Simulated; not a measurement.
**Ge: an energy map of one atom**

Aim: for Ge, map the energy of atom 1 (Ge) over a plane.

Computed with an electronic-structure code (DFT PBE, scalar-relativistic, plane waves, PAW, unless a step's input says otherwise).

4 further runs of the same task are left out: 1 that didn't finish, 3 set aside as unsound or not needed.

**Experimental background.**

The values are for bulk germanium in the cubic diamond structure (Fd-3m); all but the Raman line are taken from reference works and serve as general guides rather than fine tests. The room-temperature lattice constant is 0.5658 nm [5] and the density at 298 K is 5.3234 g/cm³ [6]; the two agree to within 0.1%. At room temperature the linear thermal expansion coefficient is 5.8 × 10⁻⁶ /K and the specific heat is 0.31 J/(g K) [7]. The room-temperature elastic constants are C11 = 1.289, C12 = 0.483 and C44 = 0.671, in units of 10¹² dyn/cm² [3]. Coherent inelastic neutron scattering at room temperature puts the zone-centre optical phonon at 9.02 ± 0.02 THz [1]. Micro-Raman scattering with 488 nm excitation gives 301 cm⁻¹ for the same mode in a bulk reference sample [8], which agrees within the neutron uncertainty. At X the neutron frequencies are 2.38 ± 0.02 THz (TA), 7.14 ± 0.02 THz (the degenerate LA/LO mode) and 8.17 ± 0.03 THz (TO) [1]. At L they are 1.87 ± 0.02 THz (TA), 6.63 ± 0.04 THz (LA), 7.27 ± 0.02 THz (the optical mode of L1 symmetry) and 8.55 ± 0.03 THz (TO) [1].

The fundamental gap is indirect, from Γ8 to L6, and magnetotransmission at 1.5 K gives 0.744 ± 0.001 eV [4]. The 1S indirect exciton, measured at 2.1 and 5.1 K, lies at 0.74046 ± 0.00003 eV [4], lower by the exciton binding energy of roughly 4 meV, so it is not itself the band gap. The direct gap at Γ, from magnetoabsorption, is 0.898 ± 0.001 eV at 1.5 K and 0.805 ± 0.001 eV at 293 K [4], a fall of 0.093 eV on warming. Electroreflectance at 10 K gives a valence-band spin-orbit splitting of 0.297 eV [4]. A static calculation without spin-orbit coupling misses the rise of the valence-band top by a third of this splitting, about 0.1 eV, as well as the zero-point lowering of the gaps, and both omissions make its gaps larger. The pressure coefficients are 5 × 10⁻⁶ eV cm²/kgf for the indirect gap and 12 × 10⁻⁶ eV cm²/kgf for the direct gap [9], or about 0.05 and 0.12 eV/GPa. The static dielectric constant at room temperature is 16.0 [7].

Cyclotron and magnetophonon resonance over 30–100 K give electron masses at the L minimum of 0.0807 ± 0.0008 m0 (transverse) and 1.57 ± 0.03 m0 (longitudinal) [2]. At 30 K the electron mass at Γ is 0.0380 ± 0.0005 m0 from piezomagnetoreflectance, and the split-off hole mass is 0.095 ± 0.007 m0 from piezomagnetoabsorption [2]. Cyclotron resonance at 4 K, with the field along [100], [110] and [111] in turn, gives heavy-hole masses of 0.284 ± 0.001, 0.352 ± 0.004 and 0.376 ± 0.001 m0, and light-hole masses of 0.0438 ± 0.0003, 0.0430 ± 0.0003 and 0.0426 ± 0.0002 m0 [2]. These hole masses describe orbits around the field direction, not the band curvature along it.

Sources

[1] a printed reference work, on heat capacities and phonon frequencies of group IV semiconductors
[2] a printed reference work, on effective masses and transport in group IV semiconductors
[3] a printed reference work, on silicon and semiconductor properties for mechanical sensors
[4] a printed reference work, on band gaps and excitons of Group IV semiconductors
[5] a printed reference work, on introduction to compound semiconductors and their properties
[6] a printed reference work, on unit conversions and silicon and germanium properties
[7] a printed reference work, on semiconductor property tables for germanium, silicon, gallium arsenide
[8] "Defect-free high Sn-content GeSn on insulator grown by rapid melting growth" (2016, doi:10.1038/srep38386)
[9] a printed reference work, on pressure dependence of semiconductor energy gaps

The runs below aren't set against these values.

### 1 Starting point

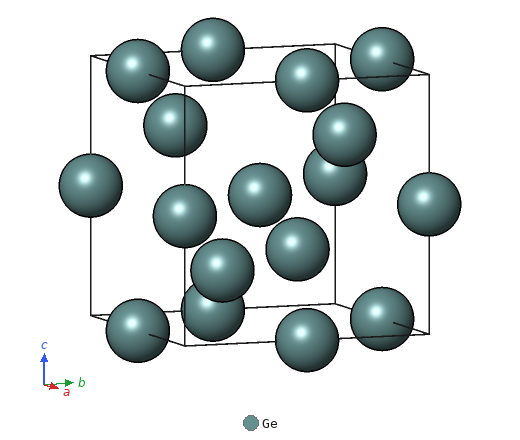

The starting structure, seen slightly off an axis (germanium teal). The cell drawn here is the conventional one.

Structure file:

```xyz
2
Lattice="0.0000 2.8805 2.8805 2.8805 0.0000 2.8805 2.8805 2.8805 0.0000" Properties=species:S:1:pos:R:3 pbc="T T T"
Ge    2.8805    2.8805    2.8805
Ge    4.3208    4.3208    4.3208
```

This cell was relaxed beforehand with the same method: volume 23.90 Å³/atom, gap on the mesh none (metal).

### 2 The reference cell

Reference values: F = -8589.9686 eV; pressure 0.01 GPa; largest force 0.000 eV/Å; gap on the mesh none (metal). It was computed beforehand with the settings of the runs below.

### 3 The scan: an energy map of one atom

Atom 1 (Ge) is moved by p along (0.000, 1.000, 0.000) and q along (0.000, 0.000, 1.000) (Å), all else fixed; its images in the other cells move with it. Points alike by symmetry are run once.

### 4 p = -0.200, q = -0.200

input.yaml

```yaml
crystal:
  lattice:
    - [0.0, 2.8805347709, 2.8805347709]
    - [2.8805347709, 0.0, 2.8805347709]
    - [2.8805347709, 2.8805347709, 0.0]
  atoms:
    - { symbol: Ge, position: [0.4305684479, 0.5, 0.5] }
    - { symbol: Ge, position: [0.75, 0.75, 0.75] }
basis:
  ecutwfc: 420
kpoints:
  mp_grid: { grid: [18, 18, 18] }
hamiltonian:
  xc: pbe
scf:
  occupations: { method: gaussian, width: 0.15 }
output:
  forces: true
  stress: true
  eigenvalues: true
  write_density: true
  write_potential: true
  elf: true
  volumetric_format: npy
```

Launch:

```console
$ dft run input.yaml --threads 2 --pin off --max-ram 5120MiB --backend cpu --events-out ev --progress --plain --runs-dir out
```

The log of the run:

```text
Warning: RAYON_NUM_THREADS=2 ignored (pool sized by the plan → 2); use --threads N
Engine: dft, x86_64-unknown-linux-gnu
Pseudopotentials: kind: paw
Pseudopotential: Ge, paw, valence charge 14, recommended cutoff 420 eV (normal), Ge.paw
Functional definition: PBE
  parameter kappa = 0.804
  parameter beta = 0.06672455060314922
  exchange = pbe_x(kappa = kappa, mu = beta*pi^2/3)
  correlation = pbe_c(beta = beta)
Crystal: 2 atoms, lattice volume = 47.802 Å³
Basis set: ecut = 420 eV, 941 PW (Γ), exchange–correlation on 60×60×60 points (8 copies of the dense FFT grid, shifted against one another)
Bands: 18, of which v1, the nominal top of the filled ones, is band 14 counted from 1 (13 counted from 0)
Symmetry: 4 space group operations
Space group: C2/m (ITA 12), of the structure as read, at distance tolerance 3.6e-5 Å
k-points: 1550 of 5832
Non-local potential: Ge, projectors of the file, l = 0: 2, l = 1: 2, l = 2: 3, l = 3: 1
PAW form: soft (Blöchl's): semilocal exchange-correlation on the pseudo side does not see the compensation charge
PAW one-centre angular grid: Ge, 590 points (default); XC on 64 Gauss nodes
Initial density: superposition of atomic densities (neutral atoms: chi_scale 0, normalization atom), corrected by the library's trained network
Initial wavefunctions: pseudopotential atomic-orbital guess
Functional: x = pbe(κ = 0.804, μ = 0.2195149727645171), c = pbe(β = 0.06672455060314922)
SCF iter   1: F=—  HF=-8589.567953 eV  |F-HF|=—  |Δ(HF+E_count)|=         —  Δρ=1.50e-3  dr2=1.09e-3  ethr=1.77e-3  ⟨swp⟩=5.3  Hψ=129472  notcnv=0
preconditioner: auto → Kerker (q_TF=auto, 2.496 Å⁻¹)  [metal: Δε(μ)=0.019 eV  Ē_g=23.271 eV  σ=0.150 eV  W_gap=0.07  n_scr=14 (ndim 8)  ℏωp=28.4 eV  f_vac=0.079  D(μ)=0.21/eV (n_scr^D=0)]
SCF iter   2: F=—  HF=-8589.567521 eV  |F-HF|=—  |Δ(HF+E_count)|=   4.32e-4  Δρ=1.07e-3  dr2=5.42e-4  ethr=3.90e-6  ⟨swp⟩=2.1  Hψ=55251  notcnv=0
SCF iter   3: F=—  HF=-8589.567527 eV  |F-HF|=—  |Δ(HF+E_count)|=   5.68e-6  Δρ=5.08e-4  dr2=1.83e-4  ethr=1.93e-6  ⟨swp⟩=2.1  Hψ=44423  notcnv=0
SCF iter   4: F=—  HF=-8589.567540 eV  |F-HF|=—  |Δ(HF+E_count)|=   1.29e-5  Δρ=2.24e-4  dr2=2.14e-5  ethr=6.53e-7  ⟨swp⟩=2.0  Hψ=34114  notcnv=0
SCF iter   5: F=—  HF=-8589.567550 eV  |F-HF|=—  |Δ(HF+E_count)|=   1.04e-5  Δρ=7.00e-5  dr2=3.51e-6  ethr=7.63e-8  ⟨swp⟩=2.0  Hψ=49607  notcnv=0
SCF iter   6: F=—  HF=-8589.567552 eV  |F-HF|=—  |Δ(HF+E_count)|=   1.95e-6  Δρ=3.57e-5  dr2=3.33e-7  ethr=1.25e-8  ⟨swp⟩=2.0  Hψ=49706  notcnv=0
SCF iter   7: F=-8589.567552 eV  HF=-8589.567552 eV  |F-HF|=7.13e-8  |Δ(HF+E_count)|=   4.20e-8  Δρ=1.24e-5  dr2=3.83e-8  ethr=3.57e-10  ⟨swp⟩=8.8  Hψ=190569  notcnv=0
SCF 1 converged in 7 iterations: F = -8589.567552 eV  dr2 = 3.83e-8
SCF converged after 7 iterations
Free energy (F): -8589.567552 eV
Harris-Foulkes:  -8589.567552 eV  (|F-HF|=7.13e-8)
Internal energy: -8589.565102 eV  (E = F + TS)
E sigma→0 (E₀):  -8589.566327 eV
Entropy (-TS):   -0.002450 eV (-1.225 meV/atom)
Fermi energy:    8.096705 eV
--- Per-component energies (eV) ---
  E_band       = -317.636443
  E_kinetic    = 222.084505
  E_local      = -5035.398536  (includes V_loc(G=0)·N_el)
  E_nonlocal   = 836.172918
  E_hartree    = 2206.115735
  E_xc         = -150.770611
  E_vxc        = -128.671240  (∫ρ·V_xc dr)
  E_paw        = -4038.753618  (= ΣΔE_a)
  E_vpaw       = -624.073042  (= ΣTr[D̂ρ^β])
  E_aug_tail   = 0.000734  (compensation charges beyond the density's cutoff)
  E_ewald      = -2629.016230
  E_smearing   = -0.002450  (= −TS)
  E_closure    = 0.000000  (closes the sum)
  Σ components = -8589.567552   (vs F -8589.567552, Δ=0.00e0)
--- Forces (eV/Å), atoms counted from 1 ---
  atom   1  Ge    -1.01651857     1.99647828     1.99647828
  atom   2  Ge     1.01651857    -1.99647828    -1.99647828
  max |Σ_I F_I| component: 2.22e-16 eV/Å
--- Stress (GPa, compression-positive) ---
        3.498547      -5.552203      -5.552203
       -5.552203       1.798070       2.210487
       -5.552203       2.210487       1.798070
  P = ⅓ Tr σ = 2.3649 GPa (23.649 kbar)
--- Band table (eV; the first three rows and the last of 1550) ---
  k-point 0: bands = ["-17.0460", "-16.9300", "-16.9180", "-16.9154", "-16.9053", "-16.7498", "-16.7451", "-16.7214", "-16.7041", "-16.6738", "-4.5920", "6.6830", "7.4013", "7.9626", "9.1702", "9.4398", "10.1795", "11.3862"]
  k-point 1: bands = ["-17.0471", "-16.9306", "-16.9236", "-16.9094", "-16.9038", "-16.7499", "-16.7463", "-16.7218", "-16.7043", "-16.6715", "-4.5569", "6.3504", "7.0776", "8.3012", "9.0200", "9.5921", "10.3535", "11.4837"]
  k-point 2: bands = ["-17.0502", "-16.9319", "-16.9296", "-16.9040", "-16.8984", "-16.7502", "-16.7497", "-16.7222", "-16.7049", "-16.6659", "-4.4522", "5.5095", "6.8390", "8.3877", "8.8316", "9.9052", "10.8320", "11.7685"]
  k-point 1549: bands = ["-17.0450", "-16.9220", "-16.9159", "-16.8987", "-16.8312", "-16.8231", "-16.7437", "-16.7294", "-16.7221", "-16.6677", "-3.0493", "1.5469", "5.9002", "6.9344", "7.2617", "10.5756", "12.0037", "14.5714"]
```

It took 2.9 min on 2 threads of Intel Xeon at 2.50GHz (Skylake/Cascade Lake), shared host; peak memory 1.2 GiB.

The maps below are laid out on this run's own conventional cell (a, b, c = 7.056, 4.074, 4.074 Å).

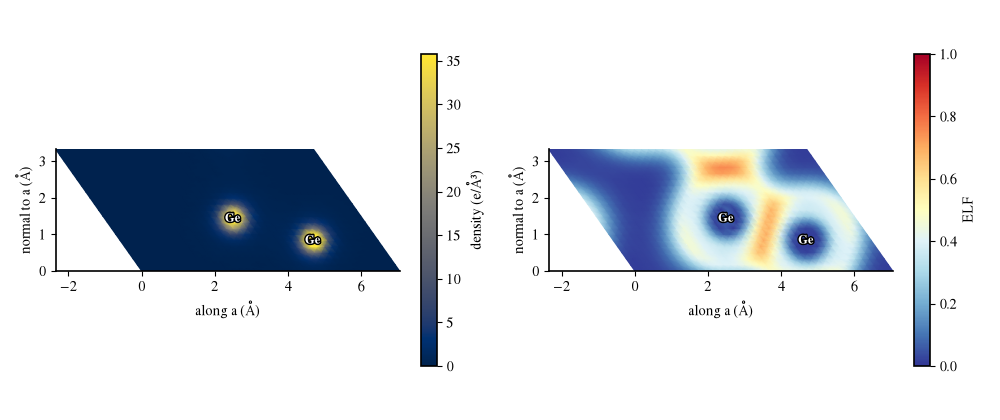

Density (left) and ELF (right) in a lattice plane of the grid's cell (edges 7.06 and 4.07 Å, at 0.000 of the third edge), which holds Ge. Only atoms in the plane are labelled; the density scale stops at 35.78 e/Å³. Both are smooth fields of the valence electrons: close to the nuclei they are not physical.

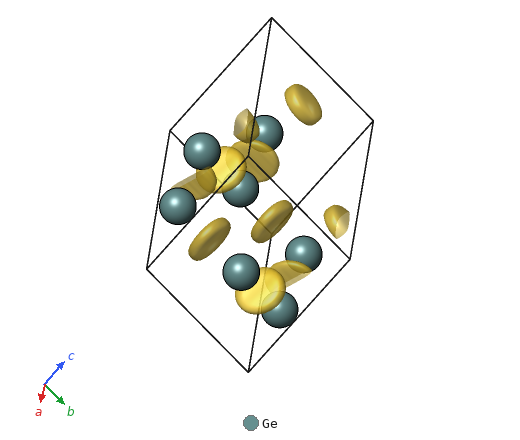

Surface of ELF = 0.64, drawn in one cell.

Outside the cores ELF peaks at 0.76 on the Ge–Ge line, 1.3 Å from Ge; 0.70 between the atoms, 1.2 Å from Ge.

### 5 p = -0.200, q = 0.000

input.yaml, as its differences from that of step 4:

```diff
@@ -6,3 +6,3 @@
   atoms:
-    - { symbol: Ge, position: [0.4305684479, 0.5, 0.5] }
+    - { symbol: Ge, position: [0.465284224, 0.534715776, 0.465284224] }
     - { symbol: Ge, position: [0.75, 0.75, 0.75] }
@@ -20,5 +20 @@
   eigenvalues: true
-  write_density: true
-  write_potential: true
-  elf: true
-  volumetric_format: npy
```

Launch:

```console
$ dft run input.yaml --threads 2 --pin off --max-ram 5120MiB --backend cpu --events-out ev --progress --plain --runs-dir out
```

The log of the run:

```text
Warning: RAYON_NUM_THREADS=2 ignored (pool sized by the plan → 2); use --threads N
Engine: dft, x86_64-unknown-linux-gnu
Pseudopotentials: kind: paw
Pseudopotential: Ge, paw, valence charge 14, recommended cutoff 420 eV (normal), Ge.paw
Functional definition: PBE
  parameter kappa = 0.804
  parameter beta = 0.06672455060314922
  exchange = pbe_x(kappa = kappa, mu = beta*pi^2/3)
  correlation = pbe_c(beta = beta)
Crystal: 2 atoms, lattice volume = 47.802 Å³
Basis set: ecut = 420 eV, 941 PW (Γ), exchange–correlation on 60×60×60 points (8 copies of the dense FFT grid, shifted against one another)
Bands: 18, of which v1, the nominal top of the filled ones, is band 14 counted from 1 (13 counted from 0)
Symmetry: 8 space group operations
Space group: Imma (ITA 74), of the structure as read, at distance tolerance 3.6e-5 Å
k-points: 865 of 5832
Non-local potential: Ge, projectors of the file, l = 0: 2, l = 1: 2, l = 2: 3, l = 3: 1
PAW form: soft (Blöchl's): semilocal exchange-correlation on the pseudo side does not see the compensation charge
PAW one-centre angular grid: Ge, 590 points (default); XC on 64 Gauss nodes
Initial density: superposition of atomic densities (neutral atoms: chi_scale 0, normalization atom), corrected by the library's trained network
Initial wavefunctions: pseudopotential atomic-orbital guess
Functional: x = pbe(κ = 0.804, μ = 0.2195149727645171), c = pbe(β = 0.06672455060314922)
SCF iter   1: F=—  HF=-8589.771023 eV  |F-HF|=—  |Δ(HF+E_count)|=         —  Δρ=1.49e-3  dr2=1.13e-3  ethr=1.77e-3  ⟨swp⟩=5.3  Hψ=72022  notcnv=0
preconditioner: auto → Kerker (q_TF=auto, 2.496 Å⁻¹)  [metal: Δε(μ)=0.007 eV  Ē_g=23.247 eV  σ=0.150 eV  W_gap=0.03  n_scr=14 (ndim 8)  ℏωp=28.4 eV  f_vac=0.084  D(μ)=0.17/eV (n_scr^D=0)]
SCF iter   2: F=—  HF=-8589.770616 eV  |F-HF|=—  |Δ(HF+E_count)|=   4.06e-4  Δρ=1.10e-3  dr2=6.27e-4  ethr=4.02e-6  ⟨swp⟩=2.0  Hψ=29098  notcnv=0
SCF iter   3: F=—  HF=-8589.770629 eV  |F-HF|=—  |Δ(HF+E_count)|=   1.25e-5  Δρ=5.83e-4  dr2=2.56e-4  ethr=2.24e-6  ⟨swp⟩=2.0  Hψ=27682  notcnv=0
SCF iter   4: F=—  HF=-8589.770691 eV  |F-HF|=—  |Δ(HF+E_count)|=   6.24e-5  Δρ=2.65e-4  dr2=2.45e-5  ethr=9.15e-7  ⟨swp⟩=2.0  Hψ=19042  notcnv=0
SCF iter   5: F=—  HF=-8589.770705 eV  |F-HF|=—  |Δ(HF+E_count)|=   1.32e-5  Δρ=5.93e-5  dr2=2.35e-6  ethr=8.76e-8  ⟨swp⟩=2.0  Hψ=27712  notcnv=0
SCF iter   6: F=—  HF=-8589.770707 eV  |F-HF|=—  |Δ(HF+E_count)|=   2.33e-6  Δρ=3.33e-5  dr2=2.48e-7  ethr=8.40e-9  ⟨swp⟩=2.4  Hψ=26114  notcnv=0
SCF iter   7: F=-8589.770707 eV  HF=-8589.770707 eV  |F-HF|=3.83e-8  |Δ(HF+E_count)|=   4.49e-8  Δρ=1.03e-5  dr2=2.23e-8  ethr=3.57e-10  ⟨swp⟩=5.0  Hψ=69769  notcnv=0
SCF 1 converged in 7 iterations: F = -8589.770707 eV  dr2 = 2.23e-8
SCF converged after 7 iterations
Free energy (F): -8589.770707 eV
Harris-Foulkes:  -8589.770707 eV  (|F-HF|=3.83e-8)
Internal energy: -8589.768800 eV  (E = F + TS)
E sigma→0 (E₀):  -8589.769753 eV
Entropy (-TS):   -0.001907 eV (-0.954 meV/atom)
Fermi energy:    8.067452 eV
--- Per-component energies (eV) ---
  E_band       = -316.578317
  E_kinetic    = 221.901850
  E_local      = -5026.617895  (includes V_loc(G=0)·N_el)
  E_nonlocal   = 836.241761
  E_hartree    = 2202.464981
  E_xc         = -150.682788
  E_vxc        = -128.568941  (∫ρ·V_xc dr)
  E_paw        = -4038.977178  (= ΣΔE_a)
  E_vpaw       = -624.477423  (= ΣTr[D̂ρ^β])
  E_aug_tail   = 0.000735  (compensation charges beyond the density's cutoff)
  E_ewald      = -2634.100265
  E_smearing   = -0.001907  (= −TS)
  E_closure    = 0.000000  (closes the sum)
  Σ components = -8589.770707   (vs F -8589.770707, Δ=0.00e0)
--- Forces (eV/Å), atoms counted from 1 ---
  atom   1  Ge     0.00000000     1.93616029     0.00000000
  atom   2  Ge    -0.00000000    -1.93616029     0.00000000
  max |Σ_I F_I| component: 2.22e-16 eV/Å
--- Stress (GPa, compression-positive) ---
        1.658768      -0.000000      -5.179214
        0.000000       0.219816       0.000000
       -5.179214       0.000000       1.658768
  P = ⅓ Tr σ = 1.1791 GPa (11.791 kbar)
--- Band table (eV; the first three rows and the last of 865) ---
  k-point 0: bands = ["-16.9333", "-16.9224", "-16.8781", "-16.8661", "-16.8615", "-16.7084", "-16.6815", "-16.6701", "-16.6698", "-16.6650", "-4.5446", "6.9781", "7.4122", "7.9740", "8.7657", "9.7180", "10.2815", "11.0988"]
  k-point 1: bands = ["-16.9359", "-16.9238", "-16.8813", "-16.8627", "-16.8575", "-16.7099", "-16.6892", "-16.6691", "-16.6643", "-16.6622", "-4.5075", "6.2692", "7.5612", "8.3125", "8.6051", "9.8963", "10.3716", "11.1665"]
  k-point 2: bands = ["-16.9426", "-16.9270", "-16.8866", "-16.8546", "-16.8496", "-16.7136", "-16.6999", "-16.6668", "-16.6624", "-16.6509", "-4.3964", "5.2808", "7.3969", "8.2980", "8.7541", "10.2460", "10.6749", "11.4381"]
  k-point 864: bands = ["-16.9570", "-16.8937", "-16.8899", "-16.8393", "-16.8190", "-16.7340", "-16.7197", "-16.6949", "-16.6605", "-16.6300", "-1.4924", "-0.1202", "4.6465", "5.2166", "8.0973", "9.2264", "16.5323", "17.4056"]
```

Wall time 63 s (2 threads of Intel Xeon at 2.50GHz (Skylake/Cascade Lake), shared host); peak memory 0.83 GiB.

### 6 Point p = -0.200, q = -0.100

input.yaml, as its differences from that of step 5:

```diff
@@ -6,3 +6,3 @@
   atoms:
-    - { symbol: Ge, position: [0.465284224, 0.534715776, 0.465284224] }
+    - { symbol: Ge, position: [0.4479263359, 0.517357888, 0.482642112] }
     - { symbol: Ge, position: [0.75, 0.75, 0.75] }
@@ -20 +20,5 @@
   eigenvalues: true
+  write_density: true
+  write_potential: true
+  elf: true
+  volumetric_format: npy
```

Launch:

```console
$ dft run input.yaml --threads 2 --pin off --max-ram 5120MiB --backend cpu --events-out ev --progress --plain --runs-dir out
```

The log of the run:

```text
[... 29 lines left out ...]
SCF 1 converged in 7 iterations: F = -8589.719364 eV  dr2 = 4.00e-8
SCF converged after 7 iterations
Free energy (F): -8589.719364 eV
Harris-Foulkes:  -8589.719364 eV  (|F-HF|=8.76e-8)
Internal energy: -8589.717487 eV  (E = F + TS)
E sigma→0 (E₀):  -8589.718425 eV
Entropy (-TS):   -0.001877 eV (-0.938 meV/atom)
Fermi energy:    8.079227 eV
--- Per-component energies (eV) ---
  E_band       = -316.834089
  E_kinetic    = 221.950934
  E_local      = -5028.840559  (includes V_loc(G=0)·N_el)
  E_nonlocal   = 836.219964
  E_hartree    = 2203.389483
  E_xc         = -150.707424
  E_vxc        = -128.597616  (∫ρ·V_xc dr)
  E_paw        = -4038.914935  (= ΣΔE_a)
  E_vpaw       = -624.362951  (= ΣTr[D̂ρ^β])
  E_aug_tail   = 0.000730  (compensation charges beyond the density's cutoff)
  E_ewald      = -2632.815680
  E_smearing   = -0.001877  (= −TS)
  E_closure    = 0.000000  (closes the sum)
  Σ components = -8589.719364   (vs F -8589.719364, Δ=0.00e0)
--- Forces (eV/Å), atoms counted from 1 ---
  atom   1  Ge    -0.51020100     1.95025204     1.02384972
  atom   2  Ge     0.51020100    -1.95025204    -1.02384972
  max |Σ_I F_I| component: 0.00e0 eV/Å
--- Stress (GPa, compression-positive) ---
        2.124888      -2.708115      -5.282382
       -2.708115       0.618608       1.093582
       -5.282382       1.093582       1.727391
  P = ⅓ Tr σ = 1.4903 GPa (14.903 kbar)
--- Band table (eV; the first three rows and the last of 2920) ---
  k-point 0: bands = ["-16.9737", "-16.9075", "-16.8901", "-16.8787", "-16.8729", "-16.7179", "-16.6982", "-16.6902", "-16.6752", "-16.6611", "-4.5566", "6.9000", "7.4096", "7.9551", "8.8878", "9.6372", "10.2571", "11.1806"]
  k-point 1: bands = ["-16.9756", "-16.9091", "-16.8918", "-16.8758", "-16.8704", "-16.7187", "-16.7008", "-16.6906", "-16.6749", "-16.6573", "-4.5204", "6.3454", "7.3206", "8.3253", "8.7597", "9.7938", "10.3617", "11.2772"]
  k-point 2: bands = ["-16.9804", "-16.9129", "-16.8950", "-16.8687", "-16.8650", "-16.7209", "-16.7076", "-16.6897", "-16.6741", "-16.6491", "-4.4122", "5.4049", "7.1440", "8.3550", "8.7650", "10.1075", "10.7334", "11.5773"]
  k-point 2919: bands = ["-16.9769", "-16.9085", "-16.8715", "-16.8584", "-16.8179", "-16.7743", "-16.7168", "-16.6976", "-16.6838", "-16.6489", "-2.9260", "1.3146", "5.9939", "6.9116", "7.4168", "10.7584", "11.9648", "14.6726"]
```

It took 4.4 min on 2 threads of Intel Xeon at 2.50GHz (Skylake/Cascade Lake), shared host; peak memory 2 GiB.

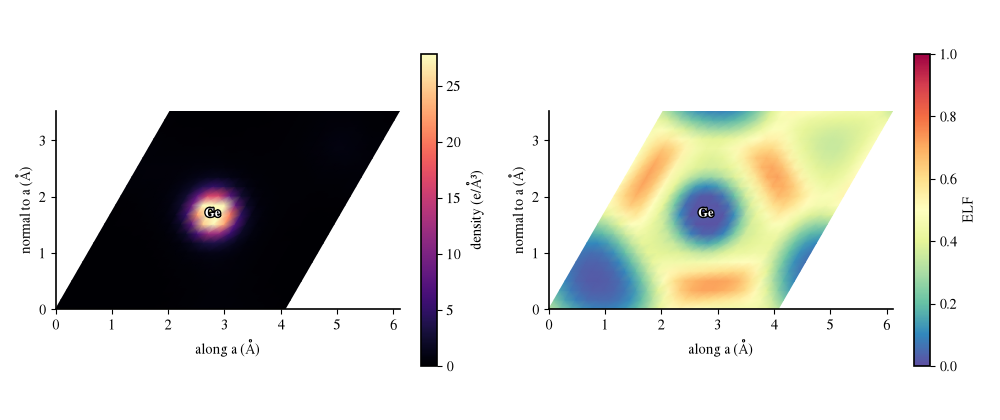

Density (left) and ELF (right) in a lattice plane of the grid's cell (edges 4.07 and 4.07 Å, at 0.517 of the third edge), which holds Ge. Only atoms in the plane are labelled; the density scale stops at 27.84 e/Å³. Both are smooth fields of the valence electrons: close to the nuclei they are not physical.

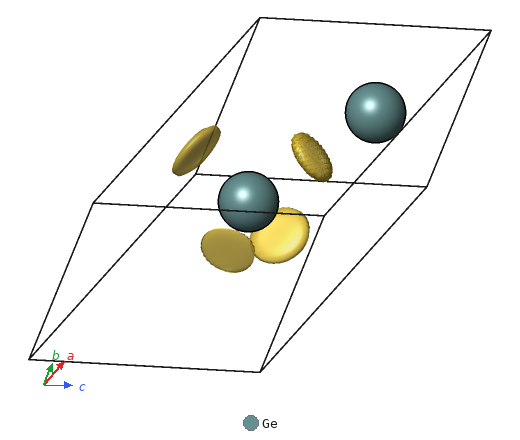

Surface of ELF = 0.71, drawn in one cell.

Outside the cores ELF peaks at 0.77 on the Ge–Ge line, 1.3 Å from Ge.

[end of part 1 of 2]
